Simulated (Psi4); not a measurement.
**HF/aug-cc-pVDZ run of BF3 (boron trifluoride)**

Aim: the vertical electron affinity of BF3 (boron trifluoride) at HF/aug-cc-pVDZ, from 2 runs. 

The results are computed with Psi4 1.11.

2 further runs of the same task are left out: 2 set aside as unsound or not needed.

**What is known from experiment.**

Boron trifluoride is a planar molecule of $D_{3h}$ symmetry. A compiled B–F distance, obtained from electron diffraction and infrared data, is $1.313$ Å [8].

Compiled vibrational fundamentals for the isotopologue $^{10}$BF$_3$ are $888\ \mathrm{cm^{-1}}$ for $\nu_1$ ($A_1'$), $718\ \mathrm{cm^{-1}}$ for $\nu_2$ ($A_2''$), $1505\ \mathrm{cm^{-1}}$ for $\nu_3$ ($E'$) and $482\ \mathrm{cm^{-1}}$ for $\nu_4$ ($E'$) [6]. In absolute terms the boron mass matters most for $\nu_3$, which lies some $50\ \mathrm{cm^{-1}}$ lower in the more abundant $^{11}$BF$_3$, whereas $\nu_1$ leaves the boron atom at rest and is almost unaffected. Compared with a static calculation, vibrational averaging lengthens the bond by a few thousandths of an ångström, and anharmonicity places the fundamentals about 1–2 % below the harmonic wavenumbers.

The compiled enthalpy of formation of the gas from the elements is $-271.082\ \mathrm{kcal\,mol^{-1}}$ at 0 K [1] and $-1135.95 \pm 0.8\ \mathrm{kJ\,mol^{-1}}$ at 298.15 K [2]. The standard molar entropy of the gas at 298.15 K is given as $254.12\ \mathrm{J\,mol^{-1}\,K^{-1}}$ [5].

Compiled ionisation energies from ultraviolet photoelectron spectroscopy cover four bands. The first, assigned to $1a_2'$, has an adiabatic energy of $15.57 \pm 0.02$ eV and a vertical energy of $15.95 \pm 0.02$ eV [4]. In the same order, the values are $16.30 \pm 0.01$ and $16.67 \pm 0.01$ eV for $1e''$, $16.92 \pm 0.01$ and $17.14 \pm 0.01$ eV for $3e'$, and $18.98 \pm 0.01$ and $19.13 \pm 0.02$ eV for $1a_2''$ [4]. The assignment of the first three bands is disputed: another study gives them to $3e'$, $1a_2'$ and $1e''$, in that order [4]. The gap between adiabatic and vertical energies narrows from $0.38$ eV in the first band to $0.15$ eV in the last.

Vacuum-ultraviolet absorption was measured with synchrotron radiation on gas enriched in $^{10}$B, at pressures up to 101 kPa; the uncertainty of $\pm 0.25$ nm on each peak reflects the spectrometer resolution [3]. The absorption in this range is very weak. Peaks occur at $137.88$, $139.41$ and $140.76$ nm in one band, and at $154.56$, $157.37$ and $159.95$ nm in a second [3]. A third band has peaks at $193.97$, $195.59$, $197.04$, $198.62$, $200.16$, $201.70$ and $203.37$ nm, tentatively read as a vibrational series of a transition that changes the molecular symmetry [3]. Neighbouring peaks in this band are about $0.05$ eV apart; if the reading is right, they mark vibronic levels, and no single one gives the vertical excitation energy. At shorter wavelengths, earlier work quoted in the same paper found its longest-wavelength distinctive feature at 95 nm, with a peak cross section of 45 Mb [3].

The compiled average dipole polarizability of the ground state is $3.31 \times 10^{-24}\ \mathrm{cm^3}$ [7]. This is well above the usual electronic polarizability, about $2.4 \times 10^{-24}\ \mathrm{cm^3}$, and is unsuited to comparison with a purely electronic result.

Compiled nuclear magnetic resonance data give a $^{19}$F shift of $-131$ ppm relative to CFCl$_3$, a $^{11}$B shift of $10$ ppm relative to Et$_2$O·BF$_3$, and a one-bond $^{11}$B–$^{19}$F coupling of $15$ Hz [9].

Sources

[1] a printed reference work, on thermochemical data of barium, beryllium, bismuth, boron compounds
[2] a printed reference work, on standard thermochemical values of elements and compounds
[3] "High-resolution, vacuum-ultraviolet absorption spectrum of boron trifluoride" (2014, arXiv:1410.4737)
[4] a printed reference work, on ultraviolet photoelectron ionization energies of small molecules
[5] a printed reference work, on thermodynamic functions of common elements and compounds
[6] a printed reference work, on vibrational frequencies of planar XY3 molecules and ions
[7] a printed reference work, on average electric dipole polarizabilities of molecules
[8] a printed reference work, on gas-phase structures of small inorganic molecules
[9] a printed reference work, on NMR chemical shifts and coupling constants of heteronuclei

This is context; the session makes no direct comparison.

### Step 1. The molecule

BF3 has 4 atoms, charge 0, and is taken as a singlet. As SMILES, `FB(F)F`. The coordinates come from a PBE0-D4/def2-TZVP relaxation.

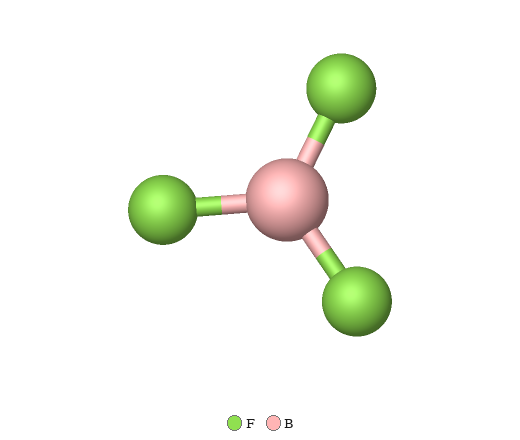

Viewed from a chosen angle; fluorine green, boron pink.

### Step 2. Energy and forces at HF/aug-cc-pVDZ

Input file job.in:

```
memory 2.2 GB

molecule geom {
  0 1
  F
  B 1 r2
  F 2 r3 1 a3
  F 2 r4 1 a4 3 d4

  r2 = 1.311142
  r3 = 1.31115
  a3 = 120.00173
  r4 = 1.311149
  a4 = 120.00116
  d4 = 179.99649
  symmetry c1
  no_reorient
  no_com
}

set basis aug-cc-pVDZ
set puream true
set e_convergence 1e-09
set d_convergence 1e-08
set scf_type pk

e, wfn = gradient("scf", return_wfn=True)
oeprop(wfn, "DIPOLE", "MULLIKEN_CHARGES", "QUADRUPOLE")
print_variables()
```

On the command line:

```console
psi4 job.in job.out -n 1
```

job.out:

```text
[...]
  Running in c1 symmetry.
[...]
  Nuclear repulsion =  111.109151371812246
[...]
  Multiplicity = 1
[...]
  Nalpha       = 16
  Nbeta        = 16
[...]
    Number of basis functions: 92
[...]
   @RHF iter   1:  -323.14711975966634   -9.39534e-01   5.20724e-03 DIIS/ADIIS
[...]
   @RHF iter   9:  -323.22271873345363   -1.09708e-11   6.81796e-09 DIIS
[...]
    Orbital Energies [Eh]
    ---------------------
    Doubly Occupied:
       1A    -26.353707     2A    -26.353701     3A    -26.353689
       4A     -7.805803     5A     -1.695995     6A     -1.652656
       7A     -1.652646     8A     -0.865016     9A     -0.818583
      10A     -0.818577    11A     -0.765886    12A     -0.702433
      13A     -0.702429    14A     -0.688557    15A     -0.688550
      16A     -0.664861
[...]
  @RHF Final Energy:  -323.22271873345363
   => Energetics <=
    Nuclear Repulsion Energy =            111.1091513718122457
    One-Electron Energy =                -671.4975635219132073
    Two-Electron Energy =                 237.1656934166473434
    Total Energy =                       -323.2227187334536325
[...]
  -Total Gradient:
     Atom            X                  Y                   Z
    ------   -----------------  -----------------  -----------------
       1        0.000002964759     0.000000886472    -0.001140521993
       2       -0.000008955067    -0.000000061561    -0.000012399687
       3        0.000002964963    -0.000986728385     0.000577217354
       4        0.000003025345     0.000985903474     0.000575704327
[...]
 Multipole Moments:
 ------------------------------------------------------------------------------------
     Multipole            Electronic (a.u.)      Nuclear  (a.u.)        Total (a.u.)
 ------------------------------------------------------------------------------------
 L = 1.  Multiply by 2.5417464519 to convert [e a0] to [Debye]
 Dipole X            :         -0.0000583            0.0000079           -0.0000504
 Dipole Y            :         -0.0000046            0.0000006           -0.0000040
 Dipole Z            :         -0.0000705            0.0000074           -0.0000631
 Magnitude           :                                                    0.0000809
 L = 2.  Multiply by 1.3450342976 to convert [e a0^2] to [Debye ang]
 Quadrupole XX       :        -13.1785721            0.0000001          -13.1785719
 Quadrupole XY       :         -0.0026385            0.0025385           -0.0001000
[...]
  Mulliken Charges: (a.u.)
   Center  Symbol    Alpha    Beta     Spin     Total
       1     F     4.74395  4.74395  0.00000 -0.48790
       2     B     1.76814  1.76814  0.00000  1.46372
       3     F     4.74396  4.74396  0.00000 -0.48791
       4     F     4.74396  4.74396  0.00000 -0.48791
   Total alpha = 16.00000, Total beta = 16.00000, Total charge =  0.00000
  Variable Map:
  ----------------------------------------------------------------------------
  "CURRENT ENERGY"           =>    -323.222718733454
  "CURRENT REFERENCE ENERGY" =>    -323.222718733454
[...]
```

Run time: 20 s. Hardware: 1 thread of Intel Xeon at 2.50GHz (Skylake/Cascade Lake), shared host; peak memory 0.34 GiB.

### Step 3. The doublet anion: the energy at UHF/aug-cc-pVDZ

Input file calc.py:

```python
import psi4

psi4.set_memory('2200 MB')
psi4.set_num_threads(1)
psi4.core.set_output_file('bf3.out', False)

molecule = psi4.geometry("""
-1 2
F
B 1 1.311142
F 2 1.31115 1 120.00173
F 2 1.311149 1 120.00116 3 179.99649
units angstrom
symmetry c1
no_reorient
no_com
""")

options = {'reference': 'uhf', 'puream': True, 'e_convergence': 1e-09, 'd_convergence': 1e-08, 'scf_type': 'pk', 'maxiter': 100}
psi4.set_options(options)

energy_value, wavefunction = psi4.energy("hf/aug-cc-pVDZ", return_wfn=True)
psi4.oeprop(wavefunction, "WIBERG_LOWDIN_INDICES", "LOWDIN_CHARGES", "MAYER_INDICES", title="HF")
print(f'total energy {energy_value:.8f} hartree = {energy_value * 27.211386:.5f} eV')
```

On the command line:

```console
python calc.py
```

bf3.out:

```text
[...]
  Running in c1 symmetry.
[...]
  Nuclear repulsion =  111.109151371812246
[...]
  Multiplicity = 2
[...]
  Nalpha       = 17
  Nbeta        = 16
[...]
    Number of basis functions: 92
[...]
   @UHF iter   1:  -323.01296870739361   -8.05383e-01   5.52888e-03 ADIIS/DIIS
[...]
   @UHF iter  16:  -323.17063406065211    2.97860e-11   3.99624e-09 DIIS
[...]
   @S^2 Observed:                7.500196869E-01
[...]
    Orbital Energies [Eh]
    ---------------------
    Alpha Occupied:
       1A    -26.214698     2A    -26.214692     3A    -26.214681
       4A     -7.667569     5A     -1.558010     6A     -1.514939
       7A     -1.514930     8A     -0.727671     9A     -0.681165
      10A     -0.681159    11A     -0.628528    12A     -0.565057
      13A     -0.565054    14A     -0.552744    15A     -0.552738
      16A     -0.527263    17A      0.051911
    Alpha Virtual:
      18A      0.146362    19A      0.160130    20A      0.160130
      21A      0.323324    22A      0.323325    23A      0.330530
      24A      0.331637    25A      0.382554    26A      0.382557
[...]
  @UHF Final Energy:  -323.17063406065211
   => Energetics <=
    Nuclear Repulsion Energy =            111.1091513718122457
    One-Electron Energy =                -675.8650156483663523
    Two-Electron Energy =                 241.5852302159020155
    Total Energy =                       -323.1706340606521053
  UHF NO Occupations:
  HONO-2 :   15  A 1.9999979
  HONO-1 :   16  A 1.9999957
[...]
 Multipole Moments:
 ------------------------------------------------------------------------------------
     Multipole            Electronic (a.u.)      Nuclear  (a.u.)        Total (a.u.)
 ------------------------------------------------------------------------------------
 L = 1.  Multiply by 2.5417464519 to convert [e a0] to [Debye]
 Dipole X            :         -0.0010657            0.0000079           -0.0010578
 Dipole Y            :         -0.0000001            0.0000006            0.0000005
 Dipole Z            :         -0.0000204            0.0000074           -0.0000130
 Magnitude           :                                                    0.0010579
[...]
```

On the terminal:

```text
total energy -323.17063406 hartree = -8793.92087 eV
```

It took 10 s on 1 thread of Intel Xeon at 2.50GHz (Skylake/Cascade Lake), shared host; peak memory 0.34 GiB.

### Step 4. What came out

At HF/aug-cc-pVDZ:

```
                                         quantity          value
                        singlet BF3: total energy  -323.22272 Eh
                       singlet BF3: dipole moment         0.00 D
                         singlet BF3: HOMO energy      -18.09 eV
                         singlet BF3: LUMO energy        1.33 eV
                       singlet BF3: HOMO–LUMO gap       19.42 eV
            singlet BF3: largest force on an atom     0.059 eV/Å
                      doublet anion: total energy  -323.17063 Eh
doublet anion: HOMO energy (highest over α and β)        1.41 eV
 doublet anion: LUMO energy (lowest over α and β)        3.98 eV
                              doublet anion: ⟨S²⟩          0.750
vertical electron affinity (to the doublet anion)      -1.417 eV
```

The anion lies 1.42 eV (33 kcal/mol) above the neutral: the electron isn't bound at this level, and such a value depends on the basis. Hartree–Fock misses the correlation that binds many anions. Mulliken charges (singlet BF3) run from -0.49 on F3 to +1.46 on B2; in a basis this large or diffuse they mean little. The HOMO (doublet anion) lies at positive energy, 1.41 eV: the electron is unbound at this level or held by a compact basis; values depend on the basis.
